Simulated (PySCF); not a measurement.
# SiH4 (SMILES [H][Si]([H])([H])[H]) at M06-2X/STO-3G

Aim: the vertical ionisation energy of SiH4 at M06-2X/STO-3G, from 2 runs. Input form: a Python script.

The calculation is run with PySCF 2.14.0.

13 further runs of the same task are left out: 1 that didn't finish, 12 set aside as unsound or not needed.

**What is known from experiment.**

All values here are for the gas-phase molecule and come from reference works, so they suit general comparison rather than fine tests. The Si–H bond length is given as 1.480 ± 0.005 Å [3], with 1.479 Å [1] and 1.481 Å [2] beside it.

The vibrational fundamentals include the symmetric stretch ν₁ (a₁) at 2187.0 cm⁻¹, the antisymmetric stretch ν₃ (t₂) at 2190.6 cm⁻¹ and the bend ν₄ (t₂) at 914.2 cm⁻¹ [7]. Anharmonicity puts the observed stretches roughly 80 cm⁻¹ below harmonic frequencies, far more than the gap between the two.

The standard enthalpy of formation of the gas is 34.3 kJ/mol [4]; another compilation gives 8.2 kcal/mol at 298.15 K [6], which is the same value within rounding. Relative to a static reaction energy from solid silicon and H₂, zero-point motion raises the enthalpy by about 20 kJ/mol, and thermal terms at room temperature lower it by about 10 kJ/mol.

The first ionisation energy is 11.00 ± 0.02 eV [10]. This corresponds to the adiabatic threshold; vertical ionisation lies more than 1 eV higher, because the cation distorts strongly from the tetrahedral shape.

For the Si 2p core level, Rydberg series limits in soft X-ray absorption lie at 107.2 eV (2p₃/₂) and 107.8 eV (2p₁/₂) [9]. The difference of 0.6 eV is the spin-orbit splitting. Photoelectron spectroscopy gives a Si 2p binding energy of 107.1 eV [12], slightly below both limits.

Gas-kinetic measurements give Arrhenius activation energies for hydrogen abstraction. For attack by CF₃ they are 4.9 kcal/mol with SiH₄ and 6.0 kcal/mol with SiD₄; for CH₃ they are 6.9 and 8.2 kcal/mol [8]. Deuteration thus raises the activation energy by 1.1 and 1.3 kcal/mol, in the direction expected from the lower zero-point energy of the Si–D bond. These are fitted rate parameters, not classical barrier heights.

The remaining values are less secure. The bend ν₂ (e) is listed at 974.6 cm⁻¹ [7], a little above the usual value of about 970 cm⁻¹. Stretching frequencies of 2180 cm⁻¹ (symmetric) and 2183 cm⁻¹ (antisymmetric) [1] are old and several cm⁻¹ too low. A formation enthalpy of 30.54 kJ/mol [5] is likewise an older figure, below the now usual 34 kJ/mol. The average dipole polarizability of 5.44 × 10⁻²⁴ cm³ [11] is unusually high, the usual value being about 4.8 × 10⁻²⁴ cm³.

Sources

[1] a printed reference work, on XH stretching frequencies of simple hydrides
[2] a printed reference work, on equilibrium geometries of small hydride molecules
[3] a printed reference work, on bond lengths and angles of inorganic molecules
[4] a printed reference work, on standard thermodynamic data of inorganic substances
[5] a printed reference work, on standard thermochemical data of inorganic and organic substances
[6] a printed reference work, on standard thermochemical properties of inorganic compounds
[7] a printed reference work, on vibrational frequencies of small polyatomic molecules
[8] a printed reference work, on gas-phase hydrogen abstraction by radicals from silanes
[9] a printed reference work, on synchrotron absorption and photoionization spectroscopy of molecules
[10] a printed reference work, on ionisation energies of gas-phase atoms and small molecules
[11] a printed reference work, on average electric dipole polarizabilities of molecules
[12] a printed reference work, on core-level binding energies from photoelectron spectroscopy

This is context; the session makes no direct comparison.

### 1 The molecule

The species is SiH4 (5 atoms), meant as a singlet with charge 0. SMILES: `[H][Si]([H])([H])[H]`. Geometry: relaxed at GFN2-xTB.

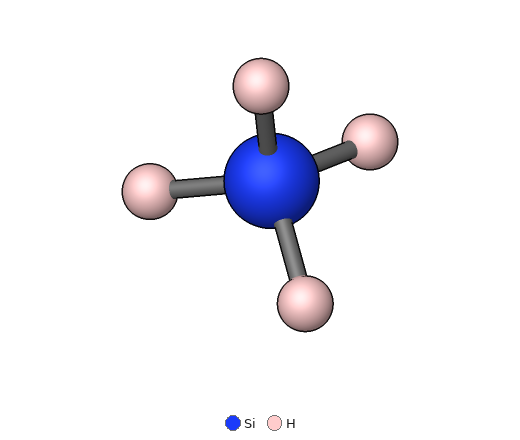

Viewed from a chosen angle; silicon blue, hydrogen pink.

### 2 The energy at M06-2X/STO-3G

Contents of calc.py:

```python
from pyscf import gto, dft

mol = gto.Mole()
mol.atom = '''
Si       0.000060      -0.000040       0.000090
H        0.011300      -0.019430       1.460880
H        1.373450       0.011260      -0.497760
H       -0.696580       1.196700      -0.465720
H       -0.688230      -1.188490      -0.497490
'''
mol.basis = 'sto-3g'
mol.spin = 0
mol.max_memory = 1860
mol.verbose = 4
mol.charge = 0
mol.build()

mf = dft.RKS(mol, xc='m06-2x')
mf.conv_tol = 1e-10
mf.grids.level = 5
mf.kernel()
if not mf.converged:
    mf = mf.newton().run(mf.mo_coeff, mf.mo_occ)

e_tot = mf.e_tot
print(f'total energy: {e_tot:.8f} hartree')
```

Launch:

```bash
OMP_NUM_THREADS=1 python calc.py
```

Standard output:

```text
PySCF version 2.14.0

[INPUT] num. atoms = 5
[INPUT] num. electrons = 18
[INPUT] charge = 0
[INPUT] spin (= nelec alpha-beta = 2S) = 0
[INPUT] symmetry False subgroup None
[INPUT] Mole.unit = angstrom
[INPUT] Symbol           X                Y                Z      unit          X                Y                Z       unit  Magmom
[INPUT]  1 Si     0.000060000000  -0.000040000000   0.000090000000 AA    0.000113383567  -0.000075589045   0.000170075351 Bohr   0.0
[INPUT]  2 H      0.011300000000  -0.019430000000   1.460880000000 AA    0.021353905208  -0.036717378600   2.760663100855 Bohr   0.0
[INPUT]  3 H      1.373450000000   0.011260000000  -0.497760000000 AA    2.595444345784   0.021278316163  -0.940630075764 Bohr   0.0
[INPUT]  4 H     -0.696580000000   1.196700000000  -0.465720000000 AA   -1.316345423850   2.261435253267  -0.880083250732 Bohr   0.0
[INPUT]  5 H     -0.688230000000  -1.188490000000  -0.497490000000 AA   -1.300566210709  -2.245920601784  -0.940119849710 Bohr   0.0

nuclear repulsion = 21.6157469567135
number of shells = 9
number of NR pGTOs = 39
number of NR cGTOs = 13
basis = sto-3g
ecp = {}

******** <class 'pyscf.dft.rks.RKS'> ********
method = RKS
initial guess = minao
damping factor = 0
level_shift factor = 0
DIIS = <class 'pyscf.scf.diis.CDIIS'>
diis_start_cycle = 1
diis_space = 8
diis_damp = 0
SCF conv_tol = 1e-10
SCF conv_tol_grad = None
SCF max_cycles = 50
direct_scf = True
direct_scf_tol = 1e-13
XC library pyscf.dft.libxc version 7.0.0
    S. Lehtola, C. Steigemann, M. J.T. Oliveira, and M. A.L. Marques.,  SoftwareX 7, 1–5 (2018)
XC functionals = m06-2x
    Y. Zhao and D. G. Truhlar.,  Theor. Chem. Acc. 120, 215 (2008)
    Y. Zhao and D. G. Truhlar.,  Theor. Chem. Acc. 120, 215 (2008)
radial grids:
    Treutler-Ahlrichs [JCP 102, 346 (1995); DOI:10.1063/1.469408] (M4) radial grids

becke partition: Becke, JCP 88, 2547 (1988); DOI:10.1063/1.454033
pruning grids: <function nwchem_prune>
grids dens level: 5
symmetrized grids: False
atomic radii adjust function: <function treutler_atomic_radii_adjust>
small_rho_cutoff = 0
Set gradient conv threshold to 1e-05
Initial guess from minao.
tot grids = 137712
init E= -288.060943858086
  HOMO = -0.360565476377747  LUMO = 0.277862117721544  gap/eV = 17.37250
cycle= 1 E= -288.516298221635  delta_E= -0.455  |g|= 0.0792  |ddm|= 2.02
  HOMO = -0.354387754669321  LUMO = 0.370567232563315  gap/eV = 19.72703
cycle= 2 E= -288.51924588404  delta_E= -0.00295  |g|= 0.0304  |ddm|= 0.202
  HOMO = -0.348911692362227  LUMO = 0.378517716877692  gap/eV = 19.79436
cycle= 3 E= -288.51960597674  delta_E= -0.00036  |g|= 0.0027  |ddm|= 0.0538
  HOMO = -0.349293211256758  LUMO = 0.378910169998588  gap/eV = 19.81542
cycle= 4 E= -288.519610698889  delta_E= -4.72e-06  |g|= 0.0001  |ddm|= 0.00736
  HOMO = -0.349307854421323  LUMO = 0.378918322862803  gap/eV = 19.81604
cycle= 5 E= -288.519610704604  delta_E= -5.72e-09  |g|= 1.26e-06  |ddm|= 0.000228
  HOMO = -0.349307378366281  LUMO = 0.378919164624899  gap/eV = 19.81605
cycle= 6 E= -288.519610704605  delta_E= -9.09e-13  |g|= 2.16e-08  |ddm|= 2e-06
  HOMO = -0.349307386240068  LUMO = 0.378919147659347  gap/eV = 19.81605
Extra cycle  E= -288.519610704605  delta_E= 2.84e-13  |g|= 8.06e-09  |ddm|= 5.23e-08
converged SCF energy = -288.519610704605
total energy: -288.51961070 hartree
```

Wall time 2 s (1 thread of Arm Neoverse V1, shared host); peak memory 0.17 GiB.

### 3 The doublet cation

Contents of run.py:

```python
from pyscf import gto, dft

system = gto.M(
    atom=[
    ('Si', (0.000060, -0.000040, 0.000090)),
    ('H', (0.011300, -0.019430, 1.460880)),
    ('H', (1.373450, 0.011260, -0.497760)),
    ('H', (-0.696580, 1.196700, -0.465720)),
    ('H', (-0.688230, -1.188490, -0.497490)),
],
    max_memory=1860,
    spin=1,
    verbose=3,
    basis='sto-3g',
    charge=1,
)

mf = dft.UKS(system, xc='m06-2x')
mf.conv_tol = 1e-10
mf.grids.level = 5
mf.kernel()
if not mf.converged:
    mf = mf.newton().run(mf.mo_coeff, mf.mo_occ)

energy = mf.e_tot
print('E(%s) = %.9f' % ('M06-2X', energy))
```

Launch:

```bash
OMP_NUM_THREADS=1 python run.py
```

Standard output:

```text
WARN: HOMO -0.360565476377747 >= LUMO -0.360565476377746

converged SCF energy = -288.088528459143  <S^2> = 0.75486723  2S+1 = 2.0048613
E(M06-2X) = -288.088528459
```

Run time: 9.9 s. Hardware: 1 thread of Arm Neoverse V1, shared host; peak memory 0.19 GiB.

### 4 What came out

At M06-2X/STO-3G:

```
                                          quantity          value
                        singlet SiH4: total energy  -288.51961 Eh
                       singlet SiH4: dipole moment         0.00 D
                         singlet SiH4: HOMO energy       -9.51 eV
                         singlet SiH4: LUMO energy       10.31 eV
                       singlet SiH4: HOMO–LUMO gap       19.82 eV
                      doublet cation: total energy  -288.08853 Eh
doublet cation: HOMO energy (highest over α and β)      -17.57 eV
 doublet cation: LUMO energy (lowest over α and β)      -13.91 eV
                              doublet cation: ⟨S²⟩          0.755
vertical ionisation energy (to the doublet cation)      11.730 eV
```

What this shows: The vertical ionisation energy comes to 11.73 eV (271 kcal/mol). −ε(HOMO) before ionisation, 9.51 eV, is 2.23 eV below this ionisation energy. In a minimal basis such a difference can be off by several eV, whatever the method. Mulliken charges (singlet SiH4) run from -0.13 on H2 to +0.51 on Si1; they depend strongly on the basis.
